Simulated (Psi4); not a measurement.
**C3H2O (propiolaldehyde) at 3 levels**

We compute a comparison of 3 runs (HF/STO-3G, B3LYP/6-31G*, LCCSD/pcSseg-1) of C3H2O (propiolaldehyde). 

Program for the calculation: Psi4 1.11.

2 further runs of the same task are left out: 1 that didn't finish, 1 set aside as unsound or not needed.

**What is known from experiment.**

Propynal (HC≡C–CHO), free molecule: measured structure, rotational constants and dipole moment

Rotational spectroscopy gives the most precise data. A least-squares fit to Fourier-transform microwave and millimetre-wave lines of the main isotopologue in the gas phase, new lines being combined with literature ones, yields A = 68035.25798 ± 0.00032 MHz, B = 4826.223741 ± 0.000022 MHz and C = 4499.591856 ± 0.000023 MHz (S reduction, Iʳ representation) [2]. An earlier fit tabulated beside it differs by about 1 kHz in A and 0.1 kHz in B and C [2]. The constants belong to the ground vibrational state, and zero-point motion changes them by far more than these uncertainties, so constants computed from an equilibrium geometry need a vibrational correction before comparison.

Electron diffraction on the gas, analysed together with microwave data, gives the individual bond lengths and angles. A reference work lists these thermal-average (r_g) distances from a 1972 study: C≡C 1.211 ± 0.006 Å, C=O 1.214 ± 0.005 Å, C–C 1.4527 ± 0.0023 Å, acetylenic C–H 1.085 ± 0.007 Å and aldehyde C–H 1.130 ± 0.006 Å [1]. The C≡C and C=O lengths differ by less than their uncertainties, whereas the aldehyde C–H bond is clearly longer than the acetylenic one.

The angles from the same study refer to the zero-point average structure: C–C=O is 124.2 ± 0.2°, O=C–H 122.1 ± 0.8° and C≡C–C 178.6 ± 0.3° [1]. The chain is thus slightly bent, with the triple bond anti to C=O [1]. Because distances and angles are averaged differently, they do not form a single consistent geometry.

For the total electric dipole moment, a reference work gives 2.47 D [3], slightly above the usual value of about 2.4 D.

Sources

[1] a printed reference work, on gas-phase structures of small organic molecules
[2] "High Spectral Resolution Observations of Propynal (HCCCHO) towards TMC-1 from the GOTHAM Large Program on the Green Bank Telescope" (2024, arXiv:2409.16435)
[3] a printed reference work, on electric dipole moments of carbon-containing molecules

This is context; the session makes no direct comparison.

### Step 1. The structure to begin with

C3H2O has 6 atoms, charge 0, and is taken as a singlet. SMILES: `C#CC=O`. Geometry: relaxed at PBE0-D4/def2-TZVP.

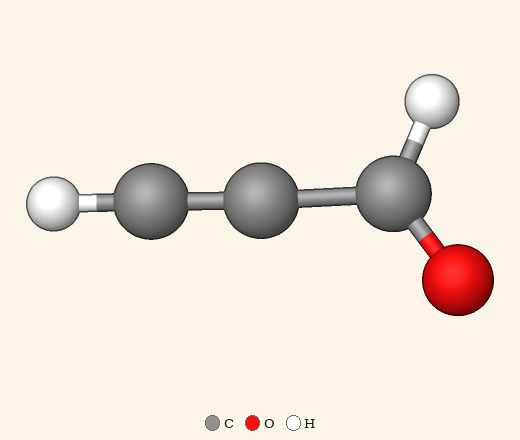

Viewed from a chosen angle; carbon grey, oxygen red, hydrogen white.

### Step 2. Energy and gradient at HF/STO-3G (run 1)

Contents of job.inp:

```
memory 1.6 GB

molecule {
  C     -0.362100     1.068300    -1.031800
  C     -0.096200     0.205600    -0.238600
  C      0.272800    -0.794900     0.734400
  O     -0.319100    -1.829900     0.889400
  H     -0.613300     1.822400    -1.741500
  H      1.160000    -0.535700     1.342000
  symmetry c1
}

set globals {
  puream true
  e_convergence 1e-09
  d_convergence 1e-08
  scf_type pk
}

result = gradient("scf/STO-3G")
```

Command:

```sh
$ psi4 -n 1 job.inp job.out
```

job.out:

```text
[...]
  Running in c1 symmetry.
[...]
  Nuclear repulsion =   89.271270824397206
[...]
  Multiplicity = 1
[...]
  Nalpha       = 14
  Nbeta        = 14
[...]
    Number of basis functions: 22
[...]
   @RHF iter   1:  -186.95338106665287   -2.26735e+00   1.90034e-02 ADIIS/DIIS
[...]
   @RHF iter  12:  -187.08127739245765   -8.52651e-13   7.09320e-09 DIIS
[...]
    Orbital Energies [Eh]
    ---------------------
    Doubly Occupied:
       1A    -20.324263     2A    -11.160914     3A    -11.020593
       4A    -11.016776     5A     -1.360720     6A     -0.987558
       7A     -0.838695     8A     -0.691565     9A     -0.641095
      10A     -0.565562    11A     -0.491937    12A     -0.370817
      13A     -0.357713    14A     -0.343922
[...]
  @RHF Final Energy:  -187.08127739245765
   => Energetics <=
    Nuclear Repulsion Energy =             89.2712708243972060
    One-Electron Energy =                -432.3608386279221349
    Two-Electron Energy =                 156.0082904110672644
    Total Energy =                       -187.0812773924576504
[...]
 Multipole Moments:
 ------------------------------------------------------------------------------------
     Multipole            Electronic (a.u.)      Nuclear  (a.u.)        Total (a.u.)
 ------------------------------------------------------------------------------------
 L = 1.  Multiply by 2.5417464519 to convert [e a0] to [Debye]
 Dipole X            :         -0.4755399            0.7469126            0.2713727
 Dipole Y            :         -1.3657712            1.9709284            0.6051572
 Dipole Z            :          0.4715609           -0.6274852           -0.1559243
 Magnitude           :                                                    0.6813008
[...]
  -Total Gradient:
     Atom            X                  Y                   Z
    ------   -----------------  -----------------  -----------------
       1       -0.016487102423     0.059722648966    -0.053236055880
       2        0.022254385975    -0.083243580483     0.073565063039
       3       -0.028981142873    -0.016535883634    -0.014609856778
       4        0.022249224014     0.041852411307    -0.007737671773
       5        0.000129183599    -0.001488743420     0.001084092348
       6        0.000835451708    -0.000306852735     0.000934429044
[...]
```

Wall time 1.7 s (1 thread of Intel Xeon Platinum 8488C (Sapphire Rapids), shared host); peak memory 0.18 GiB.

### Step 3. The energy at B3LYP/6-31G(d) (spherical functions) (run 2)

Contents of job.in:

```
memory 1600 mb

molecule {
  0 1
  C     -0.362100     1.068300    -1.031800
  C     -0.096200     0.205600    -0.238600
  C      0.272800    -0.794900     0.734400
  O     -0.319100    -1.829900     0.889400
  H     -0.613300     1.822400    -1.741500
  H      1.160000    -0.535700     1.342000
  symmetry c1
  no_reorient
  no_com
}

set basis 6-31G*
set puream true
set e_convergence 1e-09
set d_convergence 1e-08
set scf_type pk
set dft_radial_points 99
set dft_spherical_points 590

energy('b3lyp')
```

Command:

```sh
$ psi4 job.in job.out -n 1
```

job.out:

```text
[...]
  Running in c1 symmetry.
[...]
  Nuclear repulsion =   89.271270824397220
[...]
  Multiplicity = 1
[...]
  Nalpha       = 14
  Nbeta        = 14
[...]
    Number of basis functions: 60
[...]
   @RKS iter   1:  -190.45519056395821   -4.20038e-01   1.01985e-02 DIIS/ADIIS
[...]
   @RKS iter  12:  -190.64103009492621   -1.98952e-13   1.62535e-09 DIIS
[...]
    Orbital Energies [Eh]
    ---------------------
    Doubly Occupied:
       1A    -19.161654     2A    -10.298822     3A    -10.216925
       4A    -10.207669     5A     -1.066914     6A     -0.787436
       7A     -0.676338     8A     -0.557430     9A     -0.517600
      10A     -0.456486    11A     -0.417731    12A     -0.307361
      13A     -0.306214    14A     -0.277486
[...]
  @RKS Final Energy:  -190.64103009492621
   => Energetics <=
    Nuclear Repulsion Energy =             89.2712708243972202
    One-Electron Energy =                -434.4593514832386063
    Two-Electron Energy =                 175.2011505002535898
    DFT Exchange-Correlation Energy =     -20.6540999363384046
    Empirical Dispersion Energy =           0.0000000000000000
    VV10 Nonlocal Energy =                  0.0000000000000000
    Total Energy =                       -190.6410300949262080
[...]
 Multipole Moments:
 ------------------------------------------------------------------------------------
     Multipole            Electronic (a.u.)      Nuclear  (a.u.)        Total (a.u.)
 ------------------------------------------------------------------------------------
 L = 1.  Multiply by 2.5417464519 to convert [e a0] to [Debye]
 Dipole X            :          6.2351273           -5.8942448            0.3408826
 Dipole Y            :         20.8020230          -19.8014952            1.0005278
 Dipole Z            :         -6.9655540            6.6134745           -0.3520795
 Magnitude           :                                                    1.1140991
[...]
```

Wall time 8.7 s (1 thread of Intel Xeon Platinum 8488C (Sapphire Rapids), shared host); peak memory 0.74 GiB.

### Step 4. A single-point energy at LCCSD/pcSseg-1 (run 3)

Contents of job.inp:

```
memory 1.6 GB

molecule {
  0 1
  C     -0.68426983     2.01879442    -1.94981942
  C     -0.18179165     0.38852769    -0.45088865
  C      0.51551729    -1.50214330     1.38781487
  O     -0.60301161    -3.45800984     1.68072242
  H     -1.15896903     3.44383689    -3.29095805
  H      2.19208230    -1.01232628     2.53601246
  units au
}

set freeze_core true
set scf_type pk

energy_value, wavefunction = energy("lccsd/pcSseg-1", return_wfn=True)
```

Command:

```sh
$ psi4 -n 1 job.inp job.out
```

job.out:

```text
[...]
  Running in c1 symmetry.
[...]
  Nuclear repulsion =   89.271270731418667
[...]
  Multiplicity = 1
[...]
  Nalpha       = 14
  Nbeta        = 14
[...]
    Number of basis functions: 78
[...]
   @RHF iter   1:  -189.42615996628513   -1.05580e+00   5.62520e-03 ADIIS/DIIS
[...]
   @RHF iter  13:  -189.51321357434000   -3.53566e-11   7.99430e-09 DIIS
[...]
    Orbital Energies [Eh]
    ---------------------
    Doubly Occupied:
       1A    -20.575006     2A    -11.366825     3A    -11.270586
       4A    -11.258645     5A     -1.424164     6A     -1.077369
       7A     -0.921778     8A     -0.761421     9A     -0.718839
      10A     -0.671128    11A     -0.567036    12A     -0.465434
      13A     -0.434768    14A     -0.428532
[...]
  @RHF Final Energy:  -189.51321357434000
   => Energetics <=
    Nuclear Repulsion Energy =             89.2712707314186673
    One-Electron Energy =                -433.6859076241804587
    Two-Electron Energy =                 154.9014233184217915
    Total Energy =                       -189.5132135743399999
[...]
 Multipole Moments:
 ------------------------------------------------------------------------------------
     Multipole            Electronic (a.u.)      Nuclear  (a.u.)        Total (a.u.)
 ------------------------------------------------------------------------------------
 L = 1.  Multiply by 2.5417464519 to convert [e a0] to [Debye]
 Dipole X            :         -0.2593449            0.7469126            0.4875677
 Dipole Y            :         -0.7970275            1.9709284            1.1739009
 Dipole Z            :          0.2910332           -0.6274852           -0.3364519
 Magnitude           :                                                    1.3149013
[...]
      * SCS-MP2 total energy:                 -190.078764293614
[...]
      * MP2 total energy:                     -190.093215211122
[...]
```

Run time: 9 s. Hardware: 1 thread of Intel Xeon Platinum 8488C (Sapphire Rapids), shared host; peak memory 0.45 GiB.

### Step 5. The series

| run | level | task | integration grid | energy (Eh) | dipole moment (D) | HOMO energy (eV) | LUMO energy (eV) | wall time |
| --- | --- | --- | --- | --- | --- | --- | --- | --- |
| 1 | HF/STO-3G | gradient | – | -187.081277 | 1.73 | -9.36 | 6.19 | 1.7 s |
| 2 | B3LYP/6-31G* (spherical functions) | energy | 99 radial × 590 angular | -190.641030 | 2.83 | -7.55 | -1.95 | 8.7 s |
| 3 | LCCSD/pcSseg-1 | energy | – | -190.132834 | – | -11.66 | 1.96 | 9 s |

### Step 6. Results

| quantity | value |
| --- | --- |
| run 3: total energy | -190.13283 Eh |
| run 3: HOMO energy (Hartree–Fock orbitals) | -11.66 eV |
| run 3: LUMO energy (Hartree–Fock orbitals) | 1.96 eV |
| run 3: HOMO–LUMO gap (Hartree–Fock orbitals) | 13.62 eV |
| run 3: correlation energy (4 core orbitals frozen) | -619.6 mEh |

**Reading.** In run 1 the basis is minimal, so the values are rough. All runs together took 19 s, the longest 9 s.
